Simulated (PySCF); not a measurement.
# Br2 (bromine) at B3LYP/6-31G(d) (spherical functions)

What is the vertical ionisation energy of Br2 (bromine) at B3LYP/6-31G* (spherical functions)? The job is set up through a Python script.

The calculation is run with PySCF 2.14.0.

4 further runs of the same task are left out: 4 set aside as unsound or not needed. Runs told in other sessions of the task aren't counted.

**Experimental background.**

Measured properties of the free Br₂ molecule

All values concern gaseous Br₂, and all except those from [15] are compiled in reference works. The equilibrium bond length of the ground state, from molecular spectroscopy, is 228.10 pm [2]. The rotational constants are Bₑ = 0.082107 cm⁻¹ and B₀ = 0.081948 cm⁻¹ [6]. For ⁷⁹Br₂ the harmonic wavenumber ωₑ is 325.321 cm⁻¹ from molecular spectroscopy [2] and 325.26 ± 0.1 cm⁻¹ from resonance Raman scattering of the gas [7]. Another compiled harmonic value is 323.2 cm⁻¹ [8]. The isotopologue matters at this level, since ωₑ of ⁷⁹Br⁸¹Br lies about 2 cm⁻¹ below that of ⁷⁹Br₂.

The spectroscopic dissociation energy D₀ is 1.9707 eV [2]. Spin-orbit coupling stabilises the separated atoms more than the molecule and lowers this energy by roughly 0.3 eV, which is decisive for a calculation that omits it; zero-point motion takes off a further 0.02 eV. At 298 K the bond dissociation energy is given as 46.1 kcal/mol [1] and 193 kJ/mol [3], which agree after conversion.

The formation enthalpy of the gas is 30.91 kJ/mol at 298 K, relative to liquid bromine [4], and 10.922 ± 0.03 kcal/mol at 0 K [5], where the stable element is solid. Both therefore include the cohesion of a condensed phase.

The first ionisation potential is 10.52 eV [12], and the average dipole polarizability is 7.02 × 10⁻²⁴ cm³ [11].

Two Rydberg states were reached from the ground state by (2+1) REMPI in a supersonic jet in helium, at a rotational temperature of about 25 K. The v = 1 level of [²Π₁/₂]c 5d; 0g⁺ was excited at a two-photon energy of about 81405 cm⁻¹ [15]. For the v = 2 level of [²Π₃/₂]c 6d; 0g⁺ the one-photon energy was 40666.5 cm⁻¹ [15], and the transition takes two such photons. These are energies of single vibronic levels, not vertical excitation energies.

Two other bond lengths are 2.284 Å [10] and an average length of 2.286 Å [9]; the equilibrium length above is the one to compare with a calculated energy minimum.

The electron affinity is less certain. It is given as 2.6 eV [14] and 2.53 eV [13], the latter an older value that later measurements place slightly lower.

An absorption maximum of 483 nm is given for ⁷⁹Br₂ [7]. It belongs to the ³Π(0u⁺) component and is not the maximum of the visible band as a whole, which lies near 415 nm.

Sources

[1] a printed reference work, on bond dissociation energies of gaseous molecules
[2] a printed reference work, on vibration-rotation spectra and constants of diatomic molecules
[3] a printed reference work, on chemical bond energies of small molecules
[4] a printed reference work, on standard thermodynamic data and third law
[5] a printed reference work, on enthalpies of formation of small gas molecules
[6] a printed reference work, on rotational constants and moments of inertia of molecules
[7] a printed reference work, on resonance Raman spectroscopy of diatomic species
[8] a printed reference work, on vibrational spectra and constants of diatomic molecules
[9] a printed reference work, on bond lengths and bond energies of small molecules
[10] a printed reference work, on preparation and properties of halogen fluorides
[11] a printed reference work, on average electric dipole polarizabilities of molecules
[12] a printed reference work, on ionic radii, ionisation potentials and electron affinities
[13] a printed reference work, on electron affinities and ionization energies of molecules
[14] a printed reference work, on molecular dipole moments, polarizabilities and electron affinities
[15] "Predissociation Dynamics of Br2 in the [2Π1/2]c5d; 0g+ and [2Π3/2]c6d; 0g+ Rydberg States by Velocity Map Imaging Study" (2022, doi:10.1021/acsomega.2c02921)

This is context; the session makes no direct comparison.

**1. The molecule**

The species is Br2 (2 atoms), meant as a singlet with charge 0. SMILES: `BrBr`. The coordinates come from a GFN2-xTB relaxation.

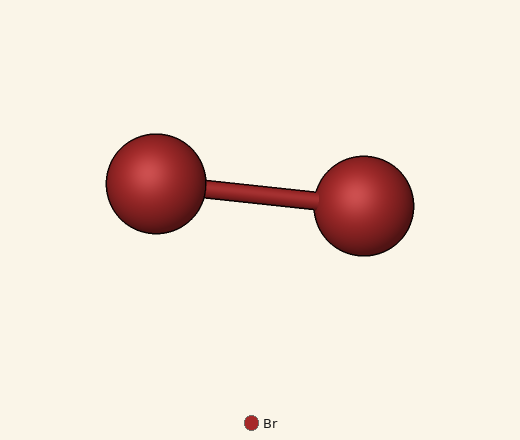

The structure, seen from a chosen angle (bromine red).

**2. The energy at B3LYP/6-31G(d) (spherical functions)**

Input file run.py:

```python
from pyscf import gto, dft

mol = gto.Mole()
mol.atom = 'Br 0.973120 -0.325440 0.498590; Br -0.973120 0.325440 -0.498590'
mol.verbose = 3
mol.max_memory = 1860
mol.basis = '6-31g*'
mol.build()

mf = dft.RKS(mol, xc='b3lyp')
mf.grids.level = 5
mf.conv_tol = 1e-10
mf.kernel()
if not mf.converged:
    mf = mf.newton().run(mf.mo_coeff, mf.mo_occ)

e_final = mf.e_tot
print('E(%s) = %.9f' % ('B3LYP', e_final))
```

Launch:

```bash
$ OMP_NUM_THREADS=1 python run.py
```

The log of the run:

```text
converged SCF energy = -5147.73661192479
E(B3LYP) = -5147.736611925
```

Wall time 4.8 s (1 thread of Arm Neoverse V2, shared host); peak memory 0.31 GiB.

**3. The doublet cation at the same level**

Input file job.py:

```python
from pyscf import gto, dft

mol = gto.M(
    atom='''
Br     1.838930    -0.614992     0.942199
Br    -1.838930     0.614992    -0.942199
''',
    basis='6-31g*',
    charge=1,
    unit='bohr',
    max_memory=1860,
    verbose=3,
    spin=1,
)

mf = dft.UKS(mol, xc='b3lyp')
mf.conv_tol = 1e-10
mf.grids.level = 5
mf.kernel()
if not mf.converged:
    mf = mf.newton().run(mf.mo_coeff, mf.mo_occ)

etot = mf.e_tot
print(f'total energy: {etot:.8f} hartree')
```

Launch:

```bash
$ OMP_NUM_THREADS=1 python job.py
```

The log of the run:

```text
WARN: HOMO -0.291409462367448 >= LUMO -0.291409462367458

converged SCF energy = -5147.3479016157  <S^2> = 0.75186913  2S+1 = 2.0018683
total energy: -5147.34790162 hartree
```

Run time: 7.8 s. Hardware: 1 thread of Arm Neoverse V2, shared host; peak memory 0.32 GiB.

**4. Outcome**

Level: B3LYP/6-31G* (spherical functions).

| quantity | value |
| --- | --- |
| singlet Br2: total energy | -5147.73661 Eh |
| singlet Br2: dipole moment | 0.00 D |
| singlet Br2: HOMO energy | -7.81 eV |
| singlet Br2: LUMO energy | -3.83 eV |
| singlet Br2: HOMO–LUMO gap | 3.98 eV |
| doublet cation: total energy | -5147.34790 Eh |
| doublet cation: HOMO energy (highest over α and β) | -14.93 eV |
| doublet cation: LUMO energy (lowest over α and β) | -13.36 eV |
| doublet cation: ⟨S²⟩ | 0.752 |
| vertical ionisation energy (to the doublet cation) | 10.577 eV |

**Reading.** The vertical ionisation energy comes to 10.58 eV (244 kcal/mol). −ε(HOMO) before ionisation, 7.81 eV, is 2.77 eV below this ionisation energy.
